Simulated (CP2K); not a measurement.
**SO3 (sulfur trioxide): PM3**

Aim: the energy difference between two shapes of SO3 (sulfur trioxide) at PM3, from 2 runs. 

Program for the calculation: CP2K 2026.2.

3 further runs of the same task are left out: 3 set aside as unsound or not needed.

**What is known from experiment.**

Sulfur trioxide, SO₃, free molecule

The free SO₃ molecule is planar with D₃h symmetry, its three equivalent S–O bonds having strong multiple-bond character and a length of 1.4198 Å from infrared spectroscopy, a compiled value [8]. Removing one oxygen atom to leave SO₂ takes 342.7 kJ/mol in a reference compilation [7]. A static well depth exceeds the zero-kelvin dissociation energy by roughly 14 kJ/mol, the zero-point energy lost when the bond breaks.

For formation of the gas from the elements, reference works give enthalpies of −94.6 kcal/mol at 298.16 K [1], −94.39 kcal/mol at 298.15 K [2] and −395.4 kJ/mol [3]; these agree to within about 1 kJ/mol. The compiled standard molar entropy of the gas is 256.65 J/(mol K) at 298.15 K [4].

The electrons are firmly held, with a compiled first ionisation energy of 12.82 eV [6]. The oxygen atoms are only weakly basic: the compiled proton affinity is 588.3 kJ/mol [5], well below that of water.

The asymmetric stretch ν₃ is represented by an infrared band at 1396 cm⁻¹, assigned to SO₃ in an SO₂-containing mixed ice irradiated with soft X-rays at 50 K [9]. The same table also lists the band for unirradiated ice at 90 K [9], which makes its assignment to an irradiation product uncertain. It belongs in any case to a molecule in ice, and is a poor reference for the free molecule.

Sources

[1] a printed reference work, on thermodynamic properties and molecular dipole moments tables
[2] a printed reference work, on heats and free energies of formation of compounds
[3] a printed reference work, on standard thermodynamic properties of inorganic and organic substances
[4] a printed reference work, on thermochemical data of inorganic oxides and sulfates
[5] a printed reference work, on gas-phase proton affinities of small molecules
[6] a printed reference work, on ionisation energies of gas-phase atoms and small molecules
[7] a printed reference work, on melting points, boiling points and bond dissociation energies
[8] a printed reference work, on gas-phase molecular structures of inorganic molecules
[9] "The effect of broadband soft X-rays in SO2-containing ices: Implication on the photochemistry of ices towards young stellar objects" (2015, arXiv:1509.00237)

The runs below aren't set against these values.

### Step 1. Starting point

SO3 has 4 atoms, charge 0, and is taken as a singlet. As SMILES, `O=S(=O)=O`. The shape is that of a GFN2-xTB optimisation.

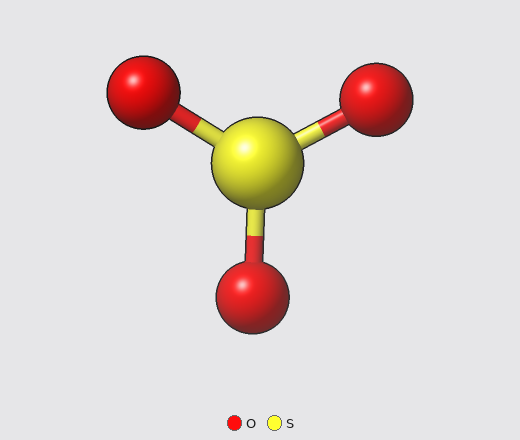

Viewed from a chosen angle; oxygen red, sulfur yellow.

### Step 2. Energy and gradient at PM3

The input, molecule.inp:

```
&GLOBAL
   PROJECT_NAME molecule
   RUN_TYPE ENERGY_FORCE
   PRINT_LEVEL MEDIUM
&END GLOBAL

&FORCE_EVAL
   METHOD QUICKSTEP
   &DFT
      &QS
         METHOD PM3
         EPS_DEFAULT 1.0E-10
         &SE
            &COULOMB
               CUTOFF [angstrom] 50
               RC_RANGE [angstrom] 0
            &END COULOMB
            &EXCHANGE
               CUTOFF [angstrom] 50
               RC_RANGE [angstrom] 0
            &END EXCHANGE
         &END SE
      &END QS
      ! isolated system
      &POISSON
         PERIODIC NONE
         POISSON_SOLVER ANALYTIC
      &END POISSON
      &SCF
         SCF_GUESS ATOMIC
         EPS_SCF 1.0E-06
         MAX_SCF 30
         &OT
            MINIMIZER DIIS
            PRECONDITIONER FULL_ALL
         &END OT
         &OUTER_SCF
            EPS_SCF 1.0E-06
            MAX_SCF 10
         &END OUTER_SCF
      &END SCF
      &PRINT
         &MOMENTS
            PERIODIC F
            REFERENCE COM
            MAX_MOMENT 1
         &END MOMENTS
         &MO_CUBES
            NLUMO 5
            NHOMO -1
            WRITE_CUBE F
         &END MO_CUBES
         &HIRSHFELD OFF
         &END HIRSHFELD
      &END PRINT
   &END DFT
   &SUBSYS
      ! vacuum box
      &CELL
         ABC 14.4 13.7 13.5
         PERIODIC NONE
      &END CELL
      &COORD
         O      5.986070     6.002410     7.506175
         S      7.106350     6.686020     6.969595
         O      8.413930     6.358660     7.410295
         O      6.918850     7.697590     5.993825
      &END COORD
   &END SUBSYS
   &PRINT
      &FORCES ON
      &END FORCES
   &END PRINT
&END FORCE_EVAL
```

Launch:

```sh
$ OMP_NUM_THREADS=1 cp2k.psmp -i molecule.inp -o molecule.out
```

Log:

```text
CP2K| version string:                                       CP2K version 2026.2
[...]
 GLOBAL| Method name                                                        CP2K
[...]
 GLOBAL| Run type                                                   ENERGY_FORCE
[...]
                             - Atoms:                                          4
[...]
                             - Spherical basis functions:                     16
[...]
 Number of electrons:                                                         24
[...]
     1 OT DIIS     0.15E+00    0.0     0.42517717       -35.7095036434 -3.57E+01
[...]
    12 OT DIIS     0.15E+00    0.0     0.00000049       -39.1965534632 -2.08E-10
  *** SCF run converged in    12 steps ***
  Core-core repulsion energy [eV]:                           1444.63503801774891
  Core Hamiltonian energy [eV]:                             -1782.77527928275299
  Two-electron integral energy [eV]:                        -1456.90444175490393
  Electronic energy [eV]:                                   -2511.22750016020473
  Total energy [eV]:                                        -1066.59246214245604
  Atomic reference energy [eV]:                              1062.10790273265957
  Heat of formation [kcal/mol]:                              -103.41640496826540
[...]
 SE_DIPOLE| Moment [Debye]         -0.00077188       0.00201059       0.00595666
 SE_DIPOLE| Derivative [a.u.]       0.00000000       0.00000000       0.00000000
 *** WARNING in qs_scf_post_se.F:140 :: Printing of MO cube files not ***
 *** implemented for Semi-Empirical method.                           ***
 ENERGY| Total FORCE_EVAL ( QS ) energy [hartree]            -39.196553463257800
 FORCES| Atomic forces [hartree/bohr]
 FORCES|   Atom     x               y               z               |f|
 FORCES|      1  1.54021137E-02  9.39078943E-03 -7.41971069E-03   1.95054900E-02
 FORCES|      2  8.38214877E-05  2.77383178E-05  1.60799618E-04   1.83444742E-04
 FORCES|      3 -1.81115588E-02  4.55517912E-03 -6.17395773E-03   1.96696714E-02
 FORCES|      4  2.62562362E-03 -1.39737069E-02  1.34328688E-02   1.95601725E-02
 FORCES| Sum    -7.77156117E-16 -3.88578059E-16 -5.55111512E-17
 FORCES| Total atomic force                                       8.70658387E-16
[...]
```

Run time: 1.1 s. Hardware: 1 thread of AMD EPYC 9R45 (Zen 5), shared host; peak memory 0.19 GiB.

### Step 3. The distorted shape

The input, run.inp:

```
&GLOBAL
  PROJECT run
  RUN_TYPE ENERGY_FORCE
  PRINT_LEVEL MEDIUM
&END

&FORCE_EVAL
  METHOD Quickstep
  &DFT
    CHARGE 0
    MULTIPLICITY 1
    &QS
      METHOD PM3
      EPS_DEFAULT 1.0E-10
      &SE
        &COULOMB
          CUTOFF [angstrom] 50
          RC_RANGE [angstrom] 0
        &END
        &EXCHANGE
          CUTOFF [angstrom] 50
          RC_RANGE [angstrom] 0
        &END
      &END
    &END
    &POISSON
      PERIODIC NONE
      POISSON_SOLVER ANALYTIC
    &END
    &SCF
      SCF_GUESS ATOMIC
      EPS_SCF 1.0E-06
      MAX_SCF 30
      &OT ON
        MINIMIZER DIIS
        PRECONDITIONER FULL_ALL
      &END
      &OUTER_SCF
        EPS_SCF 1.0E-06
        MAX_SCF 10
      &END
    &END
    &PRINT
      &MOMENTS
        PERIODIC F
        REFERENCE COM
        MAX_MOMENT 1
      &END
      &MO_CUBES
        NLUMO 5
        NHOMO -1
        WRITE_CUBE F
      &END
      &HIRSHFELD OFF
      &END
    &END
  &END
  &SUBSYS
    &CELL
      ABC [angstrom] 14.4 13.7 13.5
      PERIODIC NONE
    &END
    &COORD
      O      5.992450     6.013859     7.496360
      S      7.140548     6.732560     6.988072
      O      8.407550     6.355584     7.377822
      O      6.963128     7.686141     6.003640
    &END
  &END
  &PRINT
    &FORCES ON
    &END
  &END
&END
```

Launch:

```sh
$ OMP_NUM_THREADS=1 cp2k.psmp run.inp > run.out
```

Log:

```text
CP2K| version string:                                       CP2K version 2026.2
[...]
 GLOBAL| Method name                                                        CP2K
[...]
 GLOBAL| Run type                                                   ENERGY_FORCE
[...]
                             - Atoms:                                          4
[...]
                             - Spherical basis functions:                     16
[...]
 Number of electrons:                                                         24
[...]
     1 OT DIIS     0.15E+00    0.0     0.42473362       -35.7111620417 -3.57E+01
[...]
    13 OT DIIS     0.15E+00    0.0     0.00000072       -39.1957207747 -3.69E-10
  *** SCF run converged in    13 steps ***
  Core-core repulsion energy [eV]:                           1457.27036174530622
  Core Hamiltonian energy [eV]:                             -1785.11983496454718
  Two-electron integral energy [eV]:                        -1477.44066062938759
  Electronic energy [eV]:                                   -2523.84016527924132
  Total energy [eV]:                                        -1066.56980353393487
  Atomic reference energy [eV]:                              1062.10790273265957
  Heat of formation [kcal/mol]:                              -102.89388500125847
[...]
 SE_DIPOLE| Moment [Debye]         -0.27417060      -0.57447718      -0.31463719
 SE_DIPOLE| Derivative [a.u.]       0.00000000       0.00000000       0.00000000
 *** WARNING in qs_scf_post_se.F:140 :: Printing of MO cube files not ***
 *** implemented for Semi-Empirical method.                           ***
 ENERGY| Total FORCE_EVAL ( QS ) energy [hartree]            -39.195720774695154
 FORCES| Atomic forces [hartree/bohr]
 FORCES|   Atom     x               y               z               |f|
 FORCES|      1  2.61968647E-02  1.89927710E-02 -8.71620473E-03   3.35107937E-02
 FORCES|      2 -3.20943999E-02 -2.56630132E-02  3.86735097E-03   4.12746551E-02
 FORCES|      3  5.28416786E-03  1.90648331E-03  3.89394116E-03   6.83519468E-03
 FORCES|      4  6.13367332E-04  4.76375886E-03  9.54912598E-04   4.89708853E-03
 FORCES| Sum    -3.33066907E-16 -2.77555756E-16  4.99600361E-16
 FORCES| Total atomic force                                       6.61491711E-16
[...]
```

Wall time 1.2 s (1 thread of AMD EPYC 9R45 (Zen 5), shared host); peak memory 0.19 GiB.

### Step 4. Outcome

At PM3:

| quantity | value |
| --- | --- |
| first shape: total energy | -39.19655 Eh |
| first shape: dipole moment | 0.01 D |
| first shape: heat of formation at this unrelaxed shape | -103.4 kcal/mol |
| first shape: largest force on an atom | 1.011 eV/Å |
| distorted shape: total energy | -39.19572 Eh |
| distorted shape: dipole moment | 0.71 D |
| distorted shape: heat of formation at this unrelaxed shape | -102.9 kcal/mol |
| distorted shape: largest force on an atom | 2.122 eV/Å |
| energy change with the atoms displaced | 0.023 eV |

In words: With the atoms displaced the energy rises by 0.02 eV (2.2 kJ/mol). The first shape isn't relaxed at this level, so the change isn't measured from a minimum. The largest force (first shape) is 1.01 eV/Å: the shape isn't a stationary point for this species at this level.
